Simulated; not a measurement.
# HgTe (210): surface energy and levels

Aim: for HgTe, find the bulk's equilibrium cell, then compute energy, relaxation and work function or band edges of the (210) face.

Method: DFT PBEsol, scalar-relativistic, plane waves, PAW.

**Measured values to compare with.**

All values refer to zinc-blende HgTe, a semimetal with inverted band order.

Terahertz cyclotron resonance, measured in transmission at 40 K on epitaxial films between $\mathrm{Cd_{0.6}Hg_{0.4}Te}$ layers, gives masses of surface states, not of bulk band edges. For the bottom surface they are $0.043\,m_0$ in a partially relaxed 200 nm (013) film, $0.038\,m_0$ in a fully strained 80 nm (013) film and $0.030\,m_0$ in a fully strained 80 nm (001) film [1]. The top surface of the 200 nm film gives $0.031\,m_0$ [1]. Because the mass of a linearly dispersing state grows with the Fermi energy, differing carrier densities may explain part of this spread.

Magnetotransport and capacitance at 0.2 K on a 200 nm (013) film, strained to about 60% of full matching with CdTe, lead to an indirect bulk gap of about 3 meV, a rough estimate scaled from the gap of fully strained films [5]. This gap is a product of strain; unstrained cubic HgTe has none, since the $\Gamma_8$ states are degenerate at the zone centre.

Angle-resolved photoemission on a strained (001) film on CdTe places the conduction-band bottom about 50 meV below the Fermi level at room temperature, whereas at 40 K the band is not seen below that level [4]. The energy is therefore a band position relative to a temperature-dependent Fermi level, not a gap. The Hg $5d_{5/2}$ level has a total width of about 1 eV, which the source, supported by theory, takes as evidence of marked $p$–$d$ hybridization [4].

For the band edges at $\Gamma$, experimental values quoted from earlier work are $E(\Gamma_6)-E(\Gamma_8)=-0.29$ and $-0.30$ eV, and a spin-orbit splitting $E(\Gamma_8)-E(\Gamma_7)=0.91$ eV [2], [3]. This splitting is smaller than the value of roughly 1.1 eV that is common in band models. Warming raises $\Gamma_6$ relative to $\Gamma_8$, so the inversion weakens with temperature and a static calculation is best compared with low-temperature data.

Raman spectroscopy, also quoted from earlier work, puts the zone-centre transverse optical mode at $116\ \mathrm{cm^{-1}}$ [2], [3]. The quoted experimental elastic constants are $C_{11}=59.7$, $C_{12}=41.5$ and $C_{44}=22.6$ GPa [2], [3]; the first two lie above the commonly tabulated room-temperature values of roughly 54 and 37 GPa.

Thermopower measurements at 290 K on an n-type sintered polycrystal with $3.5\times10^{17}$ carriers per $\mathrm{cm^3}$ give $-136\ \mathrm{\mu V/K}$, against $-91\ \mathrm{\mu V/K}$ quoted for a p-type sample [2], [3]. Before annealing, the sintered disk had a density of $7.98\pm0.17\ \mathrm{g/cm^3}$, slightly below the fully dense value [2], [3]; it is not a precise test of the cell volume.

Sources

[1] "Cyclotron resonance induced photogalvanic effect in surface states of 200 nm thick strained HgTe films" (2019, arXiv:1902.02972)
[2] "Semi-metals as potential thermoelectric materials: case of HgTe" (2018, arXiv:1801.04324)
[3] "Semi-metals as potential thermoelectric materials" (2018, doi:10.1038/s41598-018-28043-3)
[4] "Topological band inversion in HgTe(001): surface and bulk signatures from photoemission" (2022, arXiv:2212.05425)
[5] "Topological surface states in thick partially relaxed HgTe film" (2018, arXiv:1811.03385)

Compared below:

A printed reference work, data compilation reports, for a bulk crystal of HgTe at 300 K: lattice constant a 6.4623 Å.

The results are compared with them further down.

**1. The structure to begin with**

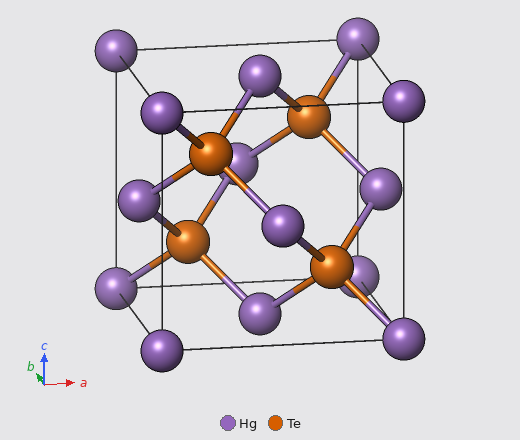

The starting structure, seen slightly off an axis (mercury purple, tellurium orange). Atoms on the faces are drawn again on the opposite ones. The cell drawn here is the conventional one.

As a file:

```cif
data_structure
_symmetry_space_group_name_H-M 'F-43m'
_symmetry_Int_Tables_number 216
_cell_length_a 6.4470
_cell_length_b 6.4470
_cell_length_c 6.4470
_cell_angle_alpha 90.000
_cell_angle_beta 90.000
_cell_angle_gamma 90.000
_cell_volume 267.96
loop_
_atom_site_label
_atom_site_type_symbol
_atom_site_symmetry_multiplicity
_atom_site_Wyckoff_symbol
_atom_site_fract_x
_atom_site_fract_y
_atom_site_fract_z
_atom_site_occupancy
Hg1 Hg 4 a 0.00000 0.00000 0.00000 1
Te1 Te 4 d 0.25000 0.25000 0.75000 1
```

**2. Quick check of gap, pressure and forces**

input.yaml reads:

```yaml
crystal:
  lattice:
    - [0.0, 3.2234988908, 3.2234988908]
    - [3.2234988908, 0.0, 3.2234988908]
    - [3.2234988908, 3.2234988908, 0.0]
  atoms:
    - { symbol: Hg, position: [0.0, 0.0, 0.0] }
    - { symbol: Te, position: [0.25, 0.25, 0.25] }
basis:
  ecutwfc: 420
kpoints:
  mp_grid: { grid: [6, 6, 6] }
hamiltonian:
  xc: pbesol
scf:
  occupations: { method: gaussian, width: 0.1 }
output:
  forces: true
  stress: true
  eigenvalues: true
```

Launch:

```sh
dft run input.yaml --threads 8 --pin off --max-ram 15360MiB --backend cpu --events-out ev --progress --plain --runs-dir out
```

Standard output (excerpt; [...] marks lines left out):

```text
[...]
SCF converged after 6 iterations
Free energy (F): -20569.794372 eV
[...]
E sigma→0 (E₀):  -20569.794015 eV
Entropy (-TS):   -0.000714 eV (-0.357 meV/atom)
Fermi energy:    8.750365 eV
[...]
--- Forces (eV/Å), atoms counted from 1 ---
  atom   1  Hg     0.00000000     0.00000000    -0.00000000
  atom   2  Te    -0.00000000     0.00000000     0.00000000
[...]
--- Stress (GPa, compression-positive) ---
        1.385838       0.000000       0.000000
        0.000000       1.385838       0.000000
       -0.000000       0.000000       1.385838
  P = ⅓ Tr σ = 1.3858 GPa (13.858 kbar)
--- Band table (eV; the first three rows and the last of 16) ---
  k-point 0: bands = ["-106.2671", "-54.6673", "-54.6673", "-54.6673", "-27.9827", "-27.9827", "-27.9827", "-27.9739", "-27.9739", "-3.3601", "1.3283", "1.3283", "1.3283", "1.8727", "1.8727", "7.9362", "8.7199", "8.7199", "8.7199", "12.9030", "12.9030", "12.9030"]
[...]
```

Run time: 0.49 s. Hardware: 8 threads of Arm Neoverse V2, shared host; peak memory 0.41 GiB.

The probe gives pressure 1.4 GPa, largest force 0.00 eV/Å, gap on this mesh none (metal). By this gap the next run takes a mesh of 12×12×12.

**3. The relaxation**

Edit input.yaml of step 2 so:

```diff
@@ -11,3 +11,3 @@
 kpoints:
-  mp_grid: { grid: [6, 6, 6] }
+  mp_grid: { grid: [12, 12, 12] }
 hamiltonian:
@@ -20 +20,6 @@
   eigenvalues: true
+relax:
+  adjacent_minimum: "off"
+  f_tol: 0.005
+  max_steps: 80
+  cell: { stress_tol: 0.05 }
```

Launch:

```sh
dft run input.yaml --threads 8 --pin off --max-ram 15360MiB --backend cpu --events-out ev --progress --plain --runs-dir out
```

Standard output:

```text
Warning: RAYON_NUM_THREADS=8 ignored (pool sized by the plan → 8); use --threads N
Engine: dft, aarch64-unknown-linux-gnu
Pseudopotentials: kind: paw
Pseudopotential: Hg, paw, valence charge 20, recommended cutoff 420 eV (normal), Hg.paw
Pseudopotential: Te, paw, valence charge 16, recommended cutoff 420 eV (normal), Te.paw
Functional definition: PBEsol
  exchange = pbesol_x
  correlation = pbesol_c
Crystal: 2 atoms, lattice volume = 66.990 Å³
Basis set: ecut = 420 eV, 1363 PW (Γ), exchange–correlation on 64×64×64 points (8 copies of the dense FFT grid, shifted against one another)
Bands: 22, of which v1, the nominal top of the filled ones, is band 18 counted from 1 (17 counted from 0)
Symmetry: 24 space group operations
Space group: F-43m (ITA 216), of the structure as read, at distance tolerance 4.1e-5 Å
k-points: 72 of 1728 (time reversal used)
Non-local potential: Hg, projectors of the file, l = 0: 3, l = 1: 2, l = 2: 2, l = 3: 1
Non-local potential: Te, projectors of the file, l = 0: 2, l = 1: 2, l = 2: 2, l = 3: 2
PAW form: soft (Blöchl's): semilocal exchange-correlation on the pseudo side does not see the compensation charge
PAW frozen core: Hg, regenerated for the run's functional, and the local potential with it (the file was generated under x = pbe(κ = 0.804, μ = 0.2195149727645171), c = pbe(β = 0.06672455060314922))
PAW frozen core: Te, regenerated for the run's functional, and the local potential with it (the file was generated under x = pbe(κ = 0.804, μ = 0.2195149727645171), c = pbe(β = 0.06672455060314922))
PAW one-centre angular grid: Hg, 590 points (default); XC on 64 Gauss nodes
PAW one-centre angular grid: Te, 590 points (default); XC on 64 Gauss nodes
Initial density: superposition of atomic densities (neutral atoms: chi_scale 0, normalization atom), corrected by the library's trained network
Initial wavefunctions: pseudopotential atomic-orbital guess
Functional: x = pbesol(κ = 0.804, μ = 0.12345679012345678), c = pbesol(β = 0.046)
SCF iter   1: F=—  HF=-20569.809698 eV  |F-HF|=—  |Δ(HF+E_count)|=         —  Δρ=2.74e-3  dr2=7.92e-3  ethr=1.77e-3  ⟨swp⟩=5.9  Hψ=7428  notcnv=0
preconditioner: auto → none  [insulator: Δε(μ)=0.411 eV  Ē_g=10.572 eV  σ=0.100 eV  W_gap=0.80  n_scr=14 (ndim 8)  ℏωp=19.2 eV  f_vac=0.182  D(μ)=0.03/eV (n_scr^D=0)  ε∞_Penn≈4.3]
SCF iter   2: F=—  HF=-20569.807369 eV  |F-HF|=—  |Δ(HF+E_count)|=   2.33e-3  Δρ=8.36e-4  dr2=3.04e-4  ethr=2.20e-5  ⟨swp⟩=3.0  Hψ=3272  notcnv=0
SCF iter   3: F=—  HF=-20569.807583 eV  |F-HF|=—  |Δ(HF+E_count)|=   2.14e-4  Δρ=4.04e-4  dr2=6.74e-5  ethr=8.46e-7  ⟨swp⟩=2.1  Hψ=2071  notcnv=0
SCF iter   4: F=—  HF=-20569.807656 eV  |F-HF|=—  |Δ(HF+E_count)|=   7.30e-5  Δρ=1.64e-4  dr2=2.23e-5  ethr=1.87e-7  ⟨swp⟩=2.0  Hψ=2282  notcnv=0
SCF iter   5: F=—  HF=-20569.807654 eV  |F-HF|=—  |Δ(HF+E_count)|=   2.22e-6  Δρ=2.09e-5  dr2=1.78e-7  ethr=6.18e-8  ⟨swp⟩=2.0  Hψ=2161  notcnv=0
SCF iter   6: F=-20569.807654 eV  HF=-20569.807654 eV  |F-HF|=1.18e-9  |Δ(HF+E_count)|=   3.58e-7  Δρ=4.02e-6  dr2=8.60e-9  ethr=2.78e-10  ⟨swp⟩=7.0  Hψ=7132  notcnv=0
SCF 1 converged in 6 iterations: F = -20569.807654 eV  dr2 = 8.60e-9
relax step   1: F+E_penalty+E_count = -20569.80765410 eV  Δ(F+E_penalty+E_count) = +0.000e0 eV  max|allowed force component| = 6.939e-17 eV/Å  Δτ_max = 0.0000 Å  P = +1.311 GPa  Ω = 66.990 Å³  (6 SCF iters, dr2 threshold 1.00e-7 eV, accepted)
Crystal: 2 atoms, lattice volume = 70.140 Å³
Initial density: handed on by an earlier stage of this run
Initial wavefunctions: those handed on with the density
iter 1 solved again at ethr=5.62e-6 eV; its pass at ethr=3.10e-3 eV (dr2=2.02e-3 eV) is discarded
SCF iter   1: F=—  HF=-20569.812956 eV  |F-HF|=—  |Δ(HF+E_count)|=         —  Δρ=1.54e-3  dr2=2.33e-3  ethr=5.62e-6  ⟨swp⟩=1.9  Hψ=9390  notcnv=0
preconditioner: auto → none  [insulator: Δε(μ)=0.372 eV  Ē_g=10.391 eV  σ=0.100 eV  W_gap=0.82  n_scr=14 (ndim 8)  ℏωp=18.8 eV  f_vac=0.187  D(μ)=0.03/eV (n_scr^D=0)  ε∞_Penn≈4.3]
SCF iter   2: F=—  HF=-20569.812398 eV  |F-HF|=—  |Δ(HF+E_count)|=   5.58e-4  Δρ=7.00e-4  dr2=3.66e-4  ethr=5.62e-6  ⟨swp⟩=2.0  Hψ=2161  notcnv=0
SCF iter   3: F=—  HF=-20569.812298 eV  |F-HF|=—  |Δ(HF+E_count)|=   9.96e-5  Δρ=2.55e-4  dr2=3.10e-5  ethr=1.02e-6  ⟨swp⟩=2.0  Hψ=2161  notcnv=0
SCF iter   4: F=—  HF=-20569.812309 eV  |F-HF|=—  |Δ(HF+E_count)|=   1.08e-5  Δρ=2.34e-5  dr2=2.27e-7  ethr=8.61e-8  ⟨swp⟩=2.0  Hψ=2186  notcnv=0
SCF iter   5: F=-20569.812309 eV  HF=-20569.812309 eV  |F-HF|=7.51e-9  |Δ(HF+E_count)|=   3.18e-7  Δρ=4.08e-6  dr2=1.07e-8  ethr=5.56e-10  ⟨swp⟩=6.7  Hψ=6742  notcnv=0
SCF 2 converged in 5 iterations: F = -20569.812309 eV  dr2 = 1.07e-8
relax step   2: F+E_penalty+E_count = -20569.81230929 eV  Δ(F+E_penalty+E_count) = -4.655e-3 eV  max|allowed force component| = 2.342e-17 eV/Å  Δτ_max = 0.0000 Å  P = -0.682 GPa  Ω = 70.140 Å³  energy of the carried Pulay correction = -6.072e-4 eV  (5 SCF iters, dr2 threshold 2.00e-7 eV, accepted)
Crystal: 2 atoms, lattice volume = 69.030 Å³
iter 1 solved again at ethr=7.22e-7 eV; its pass at ethr=3.10e-3 eV (dr2=2.60e-4 eV) is discarded
SCF iter   1: F=—  HF=-20569.815144 eV  |F-HF|=—  |Δ(HF+E_count)|=         —  Δρ=5.22e-4  dr2=2.57e-4  ethr=7.22e-7  ⟨swp⟩=2.6  Hψ=9116  notcnv=0
preconditioner: auto → none  [insulator: Δε(μ)=0.390 eV  Ē_g=10.429 eV  σ=0.100 eV  W_gap=0.82  n_scr=14 (ndim 8)  ℏωp=19.0 eV  f_vac=0.183  D(μ)=0.03/eV (n_scr^D=0)  ε∞_Penn≈4.3]
SCF iter   2: F=—  HF=-20569.815083 eV  |F-HF|=—  |Δ(HF+E_count)|=   6.11e-5  Δρ=2.33e-4  dr2=3.95e-5  ethr=7.15e-7  ⟨swp⟩=2.0  Hψ=2161  notcnv=0
SCF iter   3: F=—  HF=-20569.815066 eV  |F-HF|=—  |Δ(HF+E_count)|=   1.68e-5  Δρ=8.49e-5  dr2=3.34e-6  ethr=1.10e-7  ⟨swp⟩=2.0  Hψ=2176  notcnv=0
SCF iter   4: F=-20569.815067 eV  HF=-20569.815067 eV  |F-HF|=2.50e-8  |Δ(HF+E_count)|=   4.70e-7  Δρ=8.68e-6  dr2=2.91e-8  ethr=5.56e-10  ⟨swp⟩=4.5  Hψ=7757  notcnv=0
SCF 3 converged in 4 iterations: F = -20569.815067 eV  dr2 = 2.91e-8
relax step   3: F+E_penalty+E_count = -20569.81506672 eV  Δ(F+E_penalty+E_count) = -2.757e-3 eV  max|allowed force component| = 3.065e-17 eV/Å  Δτ_max = 0.0000 Å  P = -0.043 GPa  Ω = 69.030 Å³  energy of the carried Pulay correction = -3.964e-4 eV  (4 SCF iters, dr2 threshold 2.00e-7 eV, accepted)
Initial wavefunctions: pseudopotential atomic-orbital guess (no wavefunctions were taken with the density)
iter 1 solved again at ethr=1.09e-7 eV; its pass at ethr=3.10e-3 eV (dr2=3.94e-5 eV) is discarded
SCF iter   1: F=—  HF=-20569.814181 eV  |F-HF|=—  |Δ(HF+E_count)|=         —  Δρ=3.11e-4  dr2=2.03e-6  ethr=1.09e-7  ⟨swp⟩=4.0  Hψ=11729  notcnv=0
preconditioner: auto → none  [insulator: Δε(μ)=0.390 eV  Ē_g=10.440 eV  σ=0.100 eV  W_gap=0.82  n_scr=14 (ndim 8)  ℏωp=19.0 eV  f_vac=0.184  D(μ)=0.03/eV (n_scr^D=0)  ε∞_Penn≈4.3]
SCF iter   2: F=—  HF=-20569.815152 eV  |F-HF|=—  |Δ(HF+E_count)|=   9.71e-4  Δρ=1.55e-4  dr2=4.37e-7  ethr=5.63e-9  ⟨swp⟩=2.3  Hψ=2256  notcnv=0
SCF iter   3: F=—  HF=-20569.815434 eV  |F-HF|=—  |Δ(HF+E_count)|=   2.82e-4  Δρ=3.36e-5  dr2=4.14e-8  ethr=1.21e-9  ⟨swp⟩=2.5  Hψ=2837  notcnv=0
SCF iter   4: F=—  HF=-20569.815446 eV  |F-HF|=—  |Δ(HF+E_count)|=   1.24e-5  Δρ=7.04e-6  dr2=3.39e-9  ethr=1.15e-10  ⟨swp⟩=2.0  Hψ=2544  notcnv=0
SCF iter   5: F=—  HF=-20569.815447 eV  |F-HF|=—  |Δ(HF+E_count)|=   5.60e-7  Δρ=8.42e-7  dr2=5.74e-10  ethr=9.42e-12  ⟨swp⟩=2.0  Hψ=2233  notcnv=0
SCF iter   6: F=—  HF=-20569.815447 eV  |F-HF|=—  |Δ(HF+E_count)|=  5.71e-10  Δρ=2.19e-7  dr2=2.78e-11  ethr=1.59e-12  ⟨swp⟩=2.0  Hψ=2161  notcnv=0
SCF iter   7: F=-20569.815447 eV  HF=-20569.815447 eV  |F-HF|=3.64e-12  |Δ(HF+E_count)|=  1.75e-10  Δρ=2.69e-8  dr2=8.69e-13  ethr=1.00e-12  ⟨swp⟩=6.5  Hψ=7004  notcnv=0
SCF 4 converged in 7 iterations: F = -20569.815447 eV  dr2 = 8.69e-13
relax step   4: F+E_penalty+E_count = -20569.81544681 eV  Δ(F+E_penalty+E_count) = -3.801e-4 eV  max|allowed force component| = 4.886e-17 eV/Å  Δτ_max = 0.0000 Å  P = -0.046 GPa  Ω = 69.030 Å³  stress off target by 4.60e-2 GPa  SCF on the basis re-selected at this cell (its energy is not comparable with the rows above)  (7 SCF iters)
basis re-selected at this cell: Δ(F+E_penalty+E_count) = -3.801e-4 eV, ΔP = -0.003 GPa vs the last step (what re-selecting the basis moved, of the pressure what is left beyond the Pulay correction that the steps carried, after the strain that the cell walked since its last selection, with what the two solves' SCF thresholds leave and, on support functions, any second-order correction that the steps lacked; it is no measure of the basis error at this ecutwfc). This SCF's stress stands 4.60e-2 GPa from its target on what of the cell is left free (relax.cell.stress_tol is 5.00e-2 GPa) and its largest allowed force component is 4.89e-17 eV/Å (relax.f_tol is 5.00e-3 eV/Å): within both
SCF converged after 7 iterations
Free energy (F): -20569.815447 eV
Harris-Foulkes:  -20569.815447 eV  (|F-HF|=3.64e-12)
Internal energy: -20569.815290 eV  (E = F + TS)
E sigma→0 (E₀):  -20569.815369 eV
Entropy (-TS):   -0.000157 eV (-0.078 meV/atom)
Fermi energy:    8.296562 eV
--- Per-component energies (eV) ---
  E_band       = -785.812118
  E_kinetic    = 784.131142
  E_local      = -4856.369971  (includes V_loc(G=0)·N_el)
  E_nonlocal   = -231.607587
  E_hartree    = 2353.383031
  E_xc         = -341.840690
  E_vxc        = -365.256298  (∫ρ·V_xc dr)
  E_paw        = -14385.278881  (= ΣΔE_a)
  E_vpaw       = -823.476218  (= ΣTr[D̂ρ^β])
  E_aug_tail   = 0.000713  (compensation charges beyond the density's cutoff)
  E_ewald      = -3892.936515
  E_core_change = 0.703466  (= ΣΔE_core)
  E_smearing   = -0.000157  (= −TS)
  E_closure    = -0.000000  (closes the sum)
  Σ components = -20569.815447   (vs F -20569.815447, Δ=0.00e0)
--- Forces (eV/Å), atoms counted from 1 ---
  atom   1  Hg     0.00000000    -0.00000000    -0.00000000
  atom   2  Te     0.00000000     0.00000000     0.00000000
  max |Σ_I F_I| component: 5.49e-17 eV/Å
--- Stress (GPa, compression-positive) ---
       -0.046009       0.000000      -0.000000
        0.000000      -0.046009       0.000000
        0.000000       0.000000      -0.046009
  P = ⅓ Tr σ = -0.0460 GPa (-0.460 kbar)
--- Band table (eV; the first three rows and the last of 72) ---
  k-point 0: bands = ["-106.6216", "-55.0207", "-55.0207", "-55.0207", "-28.3870", "-28.3870", "-28.3870", "-28.3794", "-28.3794", "-3.6341", "1.0203", "1.0203", "1.0203", "1.5294", "1.5294", "7.3818", "8.2323", "8.2323", "8.2323", "12.4727", "12.4727", "12.4727"]
  k-point 1: bands = ["-106.6216", "-55.0207", "-55.0207", "-55.0207", "-28.3871", "-28.3870", "-28.3870", "-28.3794", "-28.3794", "-3.6004", "1.0298", "1.0298", "1.0319", "1.5283", "1.5283", "6.8039", "8.1537", "8.1537", "8.6216", "12.3586", "12.5801", "12.5801"]
  k-point 2: bands = ["-106.6216", "-55.0207", "-55.0207", "-55.0207", "-28.3871", "-28.3870", "-28.3870", "-28.3794", "-28.3794", "-3.5062", "1.0550", "1.0550", "1.0752", "1.5267", "1.5267", "5.8639", "7.9544", "7.9544", "8.9721", "12.4547", "12.8367", "12.8367"]
  k-point 71: bands = ["-106.6216", "-55.0208", "-55.0207", "-55.0207", "-28.3873", "-28.3871", "-28.3866", "-28.3794", "-28.3791", "-2.8934", "1.2348", "1.2787", "1.4796", "1.4930", "2.1095", "2.8168", "5.6568", "5.7554", "11.2767", "12.7971", "13.4415", "14.3451"]
--- Relaxed structure (3 steps of the walk, 3 accepted, 1 SCFs on fresh bases) ---
  F+E_penalty+E_count = -20569.81544681 eV   max|allowed force component| = 4.886e-17 eV/Å   (the final SCF, on the basis selected at the relaxed cell)
  cell:  # Å, volume = 69.0300 Å³
    - [4.904295581662006e-34, 3.2558863063186387, 3.2558863063186387]
    - [3.2558863063186387, 2.73876246768138e-33, 3.2558863063186387]
    - [3.2558863063186387, 3.2558863063186387, 3.4648529823690016e-33]
  atoms:
    - { symbol: Hg, position: [-1.2957536851682348e-33, 1.029383571214342e-33, 1.1613239080326254e-33] }
    - { symbol: Te, position: [0.25, 0.25, 0.25] }
```

Wall time 5.4 s (8 threads of Arm Neoverse V2, shared host); peak memory 0.55 GiB.

Relaxation path:

```csv
step,E - E(step 1) (eV/cell),largest force component (eV/Å),pressure (GPa),volume (Å³)
1,0.0000,0.0000,1.31,66.99
2,-0.0047,0.0000,-0.68,70.14
3,-0.0074,0.0000,-0.04,69.03
4,-0.0078,0.0000,-0.05,69.03
```

Step 1 is the start. Step 4 repeats the geometry before it on a plane-wave basis chosen anew for that cell, so its energy need not be comparable with the rows above.

Lengths and angles in the start's conventional setting:

|  | before | after | change |
| --- | --- | --- | --- |
| a (Å) | 6.447 | 6.512 | +1.0 % |
| b (Å) | 6.447 | 6.512 | +1.0 % |
| c (Å) | 6.447 | 6.512 | +1.0 % |
| volume (Å³/atom) | 33.50 | 34.51 | +3.0 % |
| shortest distance (Å) | 2.792 | 2.820 | +1.0 % |
| space group (0.01 Å) | F-43m | F-43m | same |

The run keeps the 24 symmetry operations of the start, so it could not have lowered the symmetry.

**4. Bulk reference on the slab's mesh**

input.yaml reads:

```yaml
crystal:
  lattice:
    - [6.5117726126, 0.0, 0.0]
    - [-3.2558863063, 7.2803831079, 0.0]
    - [3.2558863063, 2.9121532432, 1.4560766216]
  atoms:
    - { symbol: Hg, position: [0.0, 0.0, 0.0] }
    - { symbol: Te, position: [0.25, 0.5, 0.5] }
basis:
  ecutwfc: 420
kpoints:
  mp_grid: { grid: [6, 5, 23] }
hamiltonian:
  xc: pbesol
scf:
  occupations: { method: gaussian, width: 0.1 }
output:
  forces: true
  stress: true
  eigenvalues: true
  write_density: true
  write_potential: true
  elf: true
  volumetric_format: npy
```

Launch:

```sh
dft run input.yaml --threads 8 --pin off --max-ram 15360MiB --backend cpu --events-out ev --progress --plain --runs-dir out
```

Standard output (excerpt; [...] marks lines left out):

```text
Warning: crystal.symmetry: narrowed to the stabiliser of the k-point mesh — unitary ops 24 → 1; excluded 23 operations that carry a point of the 6×5×23 mesh (shift [0, 0, 0]) off the mesh (the run samples exactly the mesh kpoints.mp_grid names, as under crystal.symmetry.detect: false, and [...]
Warning: RAYON_NUM_THREADS=8 ignored (pool sized by the plan → 8); use --threads N
[...]
Pseudopotentials: kind: paw
Pseudopotential: Hg, paw, valence charge 20, recommended cutoff 420 eV (normal), Hg.paw
Pseudopotential: Te, paw, valence charge 16, recommended cutoff 420 eV (normal), Te.paw
[...]
SCF converged after 6 iterations
Free energy (F): -20569.815734 eV
[...]
E sigma→0 (E₀):  -20569.815603 eV
Entropy (-TS):   -0.000261 eV (-0.131 meV/atom)
Fermi energy:    8.268513 eV
[...]
--- Forces (eV/Å), atoms counted from 1 ---
  atom   1  Hg     0.00017295    -0.00005209     0.00036617
  atom   2  Te    -0.00017269     0.00005221    -0.00036628
[...]
--- Stress (GPa, compression-positive) ---
       -0.048415      -0.002888      -0.000262
       -0.002888      -0.041674      -0.000181
       -0.000262      -0.000181      -0.046401
  P = ⅓ Tr σ = -0.0455 GPa (-0.455 kbar)
--- Band table (eV; the first three rows and the last of 346) ---
[... band rows left out ...]
[...]
```

It took 7.9 s on 8 threads of Arm Neoverse V2, shared host; peak memory 0.88 GiB.

The bulk reference has the slab's in-plane cell, mesh and smearing. Its energy with the smearing taken to zero: -10284.9078 eV/atom.

**5. Cutting the (210) slab**

Miller indices refer to the conventional cell of the relaxed bulk, F-43m (No. 216): a = 6.512 Å, b = 6.512 Å, c = 6.512 Å, α = 90.00°, β = 90.00°, γ = 90.00°.

Cut from the relaxed bulk: a (210) slab, 9.5 Å thick as cut, with 15 Å of vacuum; its outer planes are Hg (top) and Te (bottom).

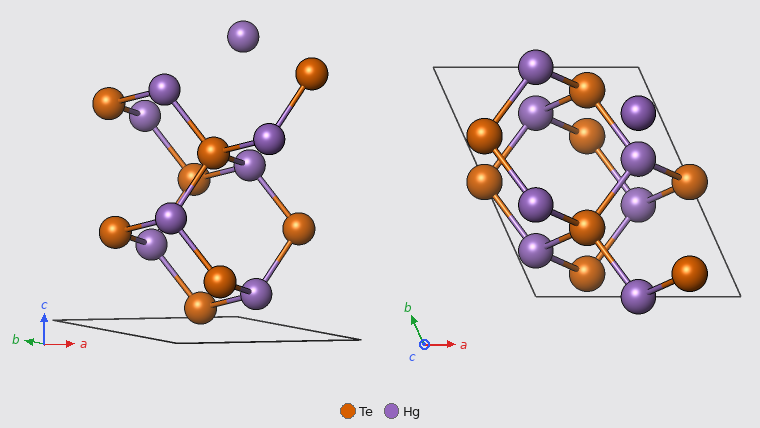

The slab as cut, seen from the side (left, normal up) and from above (right); tellurium orange, mercury purple. 1×1 surface cells are drawn, with atoms on the cell's edges repeated; the outline under the slab is one cell, and the vacuum is left out.

[end of part 1 of 3]
